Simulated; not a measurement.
# One shape, several levels: quartet NO2

Aim: a comparison of 6 runs (UPBE/STO-3G, USVWN5/STO-3G, RPA@PBE/STO-3G, UMP2/STO-3G, UCCSDT/STO-3G, UCCSDTQ/STO-3G) of quartet NO2. 

The results are computed with an electronic-structure code.

42 further runs of the same task are left out: 8 that didn't finish, 34 set aside as unsound or not needed.

**What is known from experiment.**

Nitrogen dioxide is a bent molecule. In the gas phase, a compiled structure gives an N–O bond length of 1.188 ± 0.005 Å and an O–N–O angle of 134.10 ± 0.25° [4].

Its compiled enthalpy of formation from the elements, for the ideal gas at 0 K, is 8.59 ± 0.2 kcal/mol [1]. At 298 K, reference works give 34.23 ± 0.5 kJ/mol [2] and 7.93 kcal/mol [3]. The second of these is about 33 kJ/mol, so the two differ by roughly 1 kJ/mol, more than the uncertainty attached to the first. The molar heat capacity of the gas at constant volume is listed as 6.9 cal/(mol K) at room temperature [8].

The first adiabatic ionisation energy is 9.586 ± 0.002 eV [6] and the electron affinity 2.273 eV [7], both compiled values. The gas-phase proton affinity is tabulated as 591.0 kJ/mol [5]. For the oxygen 1s level, a compilation of gas-phase photoelectron data gives a binding energy of 541.3 eV [11].

The permanent electric dipole moment is listed as 0.316 × 10⁻¹⁸ esu cm, and the mean polarisability volume as 30.2 × 10⁻²⁵ cm³ [9].

In the near infrared, the ν₁+3ν₃ combination band of the main isotopologue, ¹⁶O¹⁴N¹⁶O, is centred at 5984.7 cm⁻¹, a value quoted from earlier work [10]. The same band of ¹⁸O¹⁴N¹⁸O was first observed at 5854 cm⁻¹, with a Fourier-transform spectrometer coupled to an optical cavity that lengthens the absorption path [10]. That measurement was made at room temperature on a gas mixture at a total pressure of 8.2 mbar, prepared by oxygen exchange between NO₂ and H₂¹⁸O [10]. Replacing both oxygen atoms thus lowers the band centre by about 131 cm⁻¹. Because of anharmonicity, both centres lie below the corresponding sums of harmonic wavenumbers.

Sources

[1] a printed reference work, on enthalpies of formation of small gas molecules
[2] a printed reference work, on thermodynamic properties of minerals and nitrogen compounds
[3] a printed reference work, on thermochemical properties of nickel, niobium and nitrogen compounds
[4] a printed reference work, on bond lengths and angles of inorganic molecules
[5] a printed reference work, on gas-phase proton affinities and ionisation energies
[6] a printed reference work, on ionisation energies of gas-phase atoms and small molecules
[7] a printed reference work, on electron affinities and ionization of atoms and molecules
[8] a printed reference work, on kinetic theory and specific heats of gases
[9] a printed reference work, on physical properties of adsorbate gases and vapors
[10] "Experimental observation of the ν1+3ν3 combination bands of 16O14N18O and 18O14N18O in the near infrared spectral region" (2024, doi:10.1016/j.heliyon.2024.e24853)
[11] a printed reference work, on core-level binding energies from photoelectron spectroscopy

The runs below aren't set against these values.

### 1 Starting point

NO2 has 3 atoms, charge 0, and is taken as a quartet. SMILES of the parent species: `[O]N=O`. Geometry: relaxed at GFN2-xTB. That shape belongs to the parent species and isn't relaxed for this state.

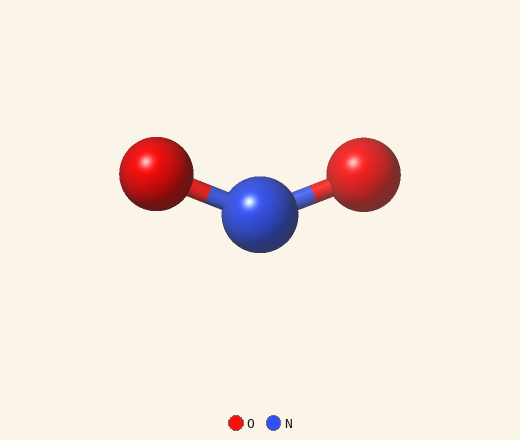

Viewed from a chosen angle; oxygen red, nitrogen blue.

### 2 A single-point energy at UPBE/STO-3G (run 1)

The input, in.yaml:

```yaml
crystal:
  periodic: [false, false, false]
  atoms:
    - {symbol: O, position_ang: [0.201690, -1.092400, -0.004860]}
    - {symbol: N, position_ang: [-0.247880, -0.008390, -0.136210]}
    - {symbol: O, position_ang: [0.046180, 1.100790, 0.141070]}
basis:
  gaussian: {orbitals: STO-3G}
magnetization: {spin_polarized: true, initial_magnetization: 3}
hamiltonian: {xc: {name: PBE}}
accuracy: high
```

Launch:

```console
$ dft run in.yaml --threads 1 --pin off --max-ram 2610MiB --events-out events.jsonl --progress --plain --runs-dir runs
```

What it wrote:

```text
Warning: RAYON_NUM_THREADS=1 ignored (pool sized by the plan → 1); use --threads N
Functional definition: PBE
  name "PBE"
  parameter kappa = 0.804
  parameter beta = 0.06672455060314922
  exchange = pbe_x(kappa = kappa, mu = beta*pi^2/3)
  correlation = pbe_c(beta = beta)
252 factors; integrals over basis functions are off by at most 3.7e-8 eV
mean field evaluation 1: about -5493.2464 eV, gradient 6.3e0 eV
mean field evaluation 2: about -5493.5171 eV, gradient 2.4e0 eV
mean field evaluation 4: about -5493.5523 eV, gradient 9.1e-2 eV
mean field evaluation 8: about -5493.5327 eV, gradient 5.1e-2 eV
mean field evaluation 16: about -5493.5327 eV, gradient 2.5e-8 eV
mean field evaluation 32: about -5493.5351 eV, gradient 2.8e-8 eV
mean field -5493.53506386 eV, -201.8836899452 hartree, gradient 2.5e-8 eV, S^2 3.750726; 7 other end points of the search recorded, 0 dependent functions left out
reference -5493.53506460 eV, -201.8836899723 hartree; 13, 10 occupied and 2, 5 virtual orbitals, 252 factors
Total energy: -5493.53506460 eV, -201.8836899723 hartree
```

Wall time 4.8 s (1 thread of Arm Neoverse V1, shared host); peak memory 0.1 GiB.

### 3 A single-point energy at USVWN5/STO-3G (run 2)

The input, run.yaml:

```yaml
crystal:
  periodic: [false, false, false]
  atoms:
    - {symbol: O, position_ang: [0.201690, -1.092400, -0.004860]}
    - {symbol: N, position_ang: [-0.247880, -0.008390, -0.136210]}
    - {symbol: O, position_ang: [0.046180, 1.100790, 0.141070]}
basis:
  gaussian:
    orbitals: STO-3G
hamiltonian:
  xc: {name: SVWN5}
accuracy: high
magnetization:
  spin_polarized: true
  initial_magnetization: 3
```

Launch:

```console
$ dft run run.yaml --threads 1 --pin off --max-ram 2610MiB --events-out events.jsonl --progress --plain --runs-dir runs
```

What it wrote:

```text
Warning: RAYON_NUM_THREADS=1 ignored (pool sized by the plan → 1); use --threads N
Functional definition: SVWN5
  name "SVWN5"
  exchange = slater_x
  correlation = vwn5_c
252 factors; integrals over basis functions are off by at most 3.7e-8 eV
mean field evaluation 1: about -5457.3418 eV, gradient 6.3e0 eV
mean field evaluation 2: about -5457.5884 eV, gradient 1.9e0 eV
mean field evaluation 4: about -5457.6531 eV, gradient 4.2e-1 eV
mean field evaluation 8: about -5457.6145 eV, gradient 6.3e-1 eV
mean field evaluation 16: about -5457.6345 eV, gradient 1.0e-8 eV
mean field evaluation 32: about -5457.6297 eV, gradient 1.1e-1 eV
mean field -5457.63454950 eV, -200.5643703764 hartree, gradient 1.0e-8 eV, S^2 3.750391; 4 other end points of the search recorded, 0 dependent functions left out
reference -5457.63455020 eV, -200.5643704022 hartree; 13, 10 occupied and 2, 5 virtual orbitals, 252 factors
Total energy: -5457.63455020 eV, -200.5643704022 hartree
```

Wall time 1.5 s (1 thread of Arm Neoverse V1, shared host); peak memory 0.091 GiB.

Runs 3 to 5 aren't shown in full; the table further down has their settings and results.

### 4 The energy at UCCSDTQ/STO-3G (run 6)

Edit in.yaml of step 2 so:

```diff
@@ -9,3 +9,4 @@
 magnetization: {spin_polarized: true, initial_magnetization: 3}
-hamiltonian: {xc: {name: PBE}}
+correlation: {method: ccsdtq, frozen_orbitals: {"N": 1, O: 1}}
 accuracy: high
+scf: {omitted_lower_state_checks: [cluster_reference, increment]}
```

Launch:

```console
$ dft run in.yaml --threads 1 --pin off --max-ram 2610MiB --events-out events.jsonl --progress --plain --runs-dir runs
```

What it wrote (excerpt; [...] marks lines left out):

```text
Warning: RAYON_NUM_THREADS=1 ignored (pool sized by the plan → 1); use --threads N
Functional definition: HF
  name "HF"
[...]
252 factors; integrals over basis functions are off by at most 3.7e-8 eV
[...]
mean field -5475.21577908 eV, -201.2104686467 hartree, gradient 1.4e-8 eV, S^2 3.760196; 4 other end points of the search recorded, 0 dependent functions left out
3 core orbitals not correlated: weight in the atoms' cores, before any rotation towards them, 1.000 or more for the frozen orbitals, at most 0.000 for the correlated occupied ones
reference -5475.21577908 eV, -201.2104686467 hartree; 10, 7 occupied and 2, 5 virtual orbitals, 252 factors
second order -2.13940144 eV of doubles, -0.00000000 eV of singles
cycle   1  -2.54397025 eV  change   -4.0e-1 eV  update   7.0e-2
[...]
cycle  26  -3.01738281 eV  change  -8.5e-10 eV  update  8.8e-10
Total energy: -5478.23316189 eV, -201.3213554197 hartree
Checks for a lower state left out: cluster_reference, increment
```

It took 59 s on 1 thread of Arm Neoverse V1, shared host; peak memory 0.4 GiB.

### 5 Overview of the runs

```csv
run,level,frozen core orbitals,energy (Eh),⟨S²⟩,wall time
1,UPBE/STO-3G,–,-201.883690,3.751,4.8 s
2,USVWN5/STO-3G,–,-200.564370,3.750,1.5 s
3,RPA@PBE/STO-3G,3,-201.398484,3.751,6.3 s
4,UMP2/STO-3G,3,-201.289090,3.760,0.22 s
5,UCCSDT/STO-3G,3,-201.320980,3.760,0.7 s
6,UCCSDTQ/STO-3G,3,-201.321355,3.760,59 s
```

### 6 What came out

| quantity | value |
| --- | --- |
| run 6: total energy | -201.32136 Eh |
| run 6: correlation energy (3 core orbitals frozen) | -110.9 mEh |
| run 6: ⟨S²⟩ of the reference determinant | 3.760 |
| run 6: T1 diagnostic | 0.025 |

What this shows: Totals of different functionals can't be ranked against each other. In runs 1, 2, 3, 4, 5, 6 the basis is minimal, so the values are rough. All runs together took 72 s, the longest 59 s.
